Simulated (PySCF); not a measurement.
# InCl (SMILES [Cl][In]) at r2SCAN/STO-3G

Aim: the vertical ionisation energy of InCl at r2SCAN/STO-3G, from 2 runs. 

The calculation is run with PySCF 2.14.0.

8 further runs of the same task are left out: 8 set aside as unsound or not needed.

**What is known from experiment.**

These values, all taken from reference works, describe free InCl in the gas phase, not solid indium(I) chloride. In the ¹Σ ground state the bond length is 2.4012 Å [4]. Microwave spectroscopy gives Bₑ = 0.1090580 cm⁻¹ for ¹¹⁵In³⁵Cl in the X ¹Σ⁺ state [3], which corresponds to the same bond length. The harmonic wavenumber ωₑ of that state, from electronic band spectra, is 317.4 cm⁻¹ [3], to be compared with a computed harmonic value. In the excited A ³Π₀⁺ state the bond is shorter and stiffer: band spectra give rₑ = 2.333 Å, Bₑ = 0.1155 cm⁻¹ and ωₑ = 340.3 cm⁻¹ [3].

The dissociation energy D₀ of ¹¹⁵In³⁵Cl is given as 428 kJ/mol [1] and, from thermochemical data with spectroscopic evidence, as 4.44 eV [3], which is the same energy in other units. Another compilation gives 435 kJ/mol for the bond strength [2]. The difference of 7 kJ/mol is smaller than the effect of spin-orbit coupling, which lowers the separated atoms, chiefly indium, more than the molecule. A calculation that omits it overestimates the dissociation energy by roughly 20 kJ/mol (0.2 eV), before any other error.

The first ionisation energy is listed as 9.51 eV, a value that its source marks as less certain [6], while photoelectron spectroscopy gives a vertical value of 9.75 eV [3]. The latter is the one to set beside an energy difference computed at the geometry of the neutral molecule. In the ultraviolet, molecular absorption spectrometry uses a wavelength of 267.2 nm [5].

Microwave spectroscopy gives nuclear quadrupole coupling constants e²Qq of −657 MHz at indium and −13.7 MHz at chlorine [7]. A second compilation lists 657.48 MHz for ¹¹⁵In [8], which matches the microwave result in magnitude but not in sign, and is best read as a magnitude. The chlorine coupling is far weaker than in a free chlorine atom, as expected for a strongly ionic bond.

Sources

[1] a printed reference work, on Group 13 diatomic hydrides and halides
[2] a printed reference work, on melting points, boiling points and bond dissociation energies
[3] a printed reference work, on spectroscopic constants of diatomic indium halides
[4] a printed reference work, on bond properties of heteronuclear diatomic molecules
[5] a printed reference work, on molecular absorption spectrometry of diatomic metal halides
[6] a printed reference work, on gas-phase ionization energies and ion thermochemistry of chlorine compounds
[7] a printed reference work, on nuclear quadrupole coupling in group III compounds
[8] a printed reference work, on nuclear quadrupole resonance data for metal compounds

The runs below aren't set against these values.

## (1) The molecule

InCl has 2 atoms, charge 0, and is taken as a singlet. SMILES: `[Cl][In]`. The shape comes from GFN2-xTB, which is rough for such elements, and wasn't checked as a minimum.

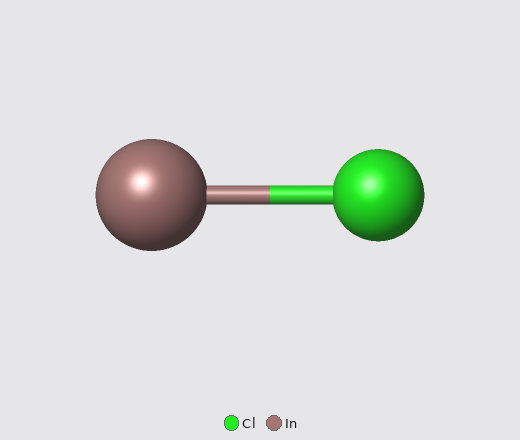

Viewed from a chosen angle; chlorine green, indium brown.

## (2) The energy at r2SCAN/STO-3G

Contents of input.py:

```python
from pyscf import gto, dft

mol = gto.M(
    atom=[
    ('Cl', (0.000000, 0.000000, 0.000000)),
    ('In', (0.000000, 0.000000, 2.385660)),
],
    basis='sto-3g',
    verbose=3,
    max_memory=1860,
)

myscf = dft.RKS(mol, xc='r2scan')
myscf.conv_tol = 1e-10
myscf.grids.level = 5
myscf.kernel()
if not myscf.converged:
    myscf = myscf.newton().run(myscf.mo_coeff, myscf.mo_occ)

e_final = myscf.e_tot
print(f'total energy: {e_final:.8f} hartree')
```

On the command line:

```bash
OMP_NUM_THREADS=1 python input.py
```

Standard output:

```text
converged SCF energy = -6140.2536949652
total energy: -6140.25369497 hartree
```

Run time: 3.9 s. Hardware: 1 thread of Arm Neoverse V1, shared host; peak memory 0.24 GiB.

## (3) The doublet cation at the same level

Contents of job.py:

```python
from pyscf import gto, dft

mol = gto.M(
    atom=[
    ('Cl', (0.000000, 0.000000, 0.000000)),
    ('In', (0.000000, 0.000000, 2.385660)),
],
    verbose=4,
    charge=1,
    spin=1,
    max_memory=1860,
    basis='sto-3g',
)

ks = dft.UKS(mol, xc='r2scan')
ks.conv_tol = 1e-10
ks.grids.level = 5
ks.kernel()
if not ks.converged:
    ks = ks.newton().run(ks.mo_coeff, ks.mo_occ)

e_final = ks.e_tot
print('E(%s) = %.9f' % ('R2SCAN', e_final))
```

On the command line:

```bash
OMP_NUM_THREADS=1 python job.py
```

Standard output:

```text
PySCF version 2.14.0

[INPUT] num. atoms = 2
[INPUT] num. electrons = 65
[INPUT] charge = 1
[INPUT] spin (= nelec alpha-beta = 2S) = 1
[INPUT] symmetry False subgroup None
[INPUT] Mole.unit = angstrom
[INPUT] Symbol           X                Y                Z      unit          X                Y                Z       unit  Magmom
[INPUT]  1 Cl     0.000000000000   0.000000000000   0.000000000000 AA    0.000000000000   0.000000000000   0.000000000000 Bohr   0.0
[INPUT]  2 In     0.000000000000   0.000000000000   2.385660000000 AA    0.000000000000   0.000000000000   4.508244026330 Bohr   0.0

nuclear repulsion = 184.772606614673
number of shells = 16
number of NR pGTOs = 108
number of NR cGTOs = 36
basis = sto-3g
ecp = {}

******** <class 'pyscf.dft.uks.UKS'> ********
method = UKS
initial guess = minao
damping factor = 0
level_shift factor = 0
DIIS = <class 'pyscf.scf.diis.CDIIS'>
diis_start_cycle = 1
diis_space = 8
diis_damp = 0
SCF conv_tol = 1e-10
SCF conv_tol_grad = None
SCF max_cycles = 50
direct_scf = True
direct_scf_tol = 1e-13
number electrons alpha = 33  beta = 32
XC library pyscf.dft.libxc version 7.0.0
    S. Lehtola, C. Steigemann, M. J.T. Oliveira, and M. A.L. Marques.,  SoftwareX 7, 1–5 (2018)
XC functionals = r2scan
    J. W. Furness, A. D. Kaplan, J. Ning, J. P. Perdew, and J. Sun.,  J. Phys. Chem. Lett. 11, 8208-8215 (2020)
    J. W. Furness, A. D. Kaplan, J. Ning, J. P. Perdew, and J. Sun.,  J. Phys. Chem. Lett. 11, 9248-9248 (2020)
    J. W. Furness, A. D. Kaplan, J. Ning, J. P. Perdew, and J. Sun.,  J. Phys. Chem. Lett. 11, 8208-8215 (2020)
    J. W. Furness, A. D. Kaplan, J. Ning, J. P. Perdew, and J. Sun.,  J. Phys. Chem. Lett. 11, 9248-9248 (2020)
radial grids:
    Treutler-Ahlrichs [JCP 102, 346 (1995); DOI:10.1063/1.469408] (M4) radial grids

becke partition: Becke, JCP 88, 2547 (1988); DOI:10.1063/1.454033
pruning grids: <function nwchem_prune>
grids dens level: 5
symmetrized grids: False
atomic radii adjust function: <function treutler_atomic_radii_adjust>
small_rho_cutoff = 0
Set gradient conv threshold to 1e-05
tot grids = 90376
init E= -6125.10864527434
[... the frontier-level lines of each cycle are left out ...]


cycle= 1 E= -6140.00620827849  delta_E= -14.9  |g|= 0.168  |ddm|= 1.42
cycle= 2 E= -6140.00779384766  delta_E= -0.00159  |g|= 0.12  |ddm|= 0.657
cycle= 3 E= -6140.01641439132  delta_E= -0.00862  |g|= 0.0807  |ddm|= 0.548
cycle= 4 E= -6140.02690123921  delta_E= -0.0105  |g|= 0.00751  |ddm|= 0.266
cycle= 5 E= -6140.02698149401  delta_E= -8.03e-05  |g|= 0.00033  |ddm|= 0.0215
cycle= 6 E= -6140.02698173102  delta_E= -2.37e-07  |g|= 8.69e-05  |ddm|= 0.0016
cycle= 7 E= -6140.0269817537  delta_E= -2.27e-08  |g|= 1.18e-05  |ddm|= 0.000566
cycle= 8 E= -6140.02698175401  delta_E= -3.14e-10  |g|= 3.54e-06  |ddm|= 6.96e-05
cycle= 9 E= -6140.02698175403  delta_E= -2e-11  |g|= 7.86e-08  |ddm|= 1.06e-05
Extra cycle  E= -6140.02698175403  delta_E=    0  |g|= 1.35e-07  |ddm|= 6.37e-07
converged SCF energy = -6140.02698175403  <S^2> = 0.75507894  2S+1 = 2.0050725
E(R2SCAN) = -6140.026981754
```

Run time: 7.5 s. Hardware: 1 thread of Arm Neoverse V1, shared host; peak memory 0.24 GiB.

## (4) What came out

At r2SCAN/STO-3G:

| quantity | value |
| --- | --- |
| singlet InCl: total energy | -6140.25369 Eh |
| singlet InCl: dipole moment | 2.88 D |
| singlet InCl: HOMO energy | -2.55 eV |
| singlet InCl: LUMO energy | 1.21 eV |
| singlet InCl: HOMO–LUMO gap | 3.76 eV |
| doublet cation: total energy | -6140.02698 Eh |
| doublet cation: HOMO energy (highest over α and β) | -11.30 eV |
| doublet cation: LUMO energy (lowest over α and β) | -9.26 eV |
| doublet cation: ⟨S²⟩ | 0.755 |
| vertical ionisation energy (to the doublet cation) | 6.169 eV |

Removing an electron at fixed nuclei costs 6.17 eV (595 kJ/mol). The negative HOMO energy of the first species, 2.55 eV, lies 3.62 eV below that difference. In a minimal basis such a difference can be off by several eV, whatever the method. Relativity is left out (singlet InCl) although the molecule holds a heavy atom. Relativity is left out (doublet cation) although the molecule holds a heavy atom.
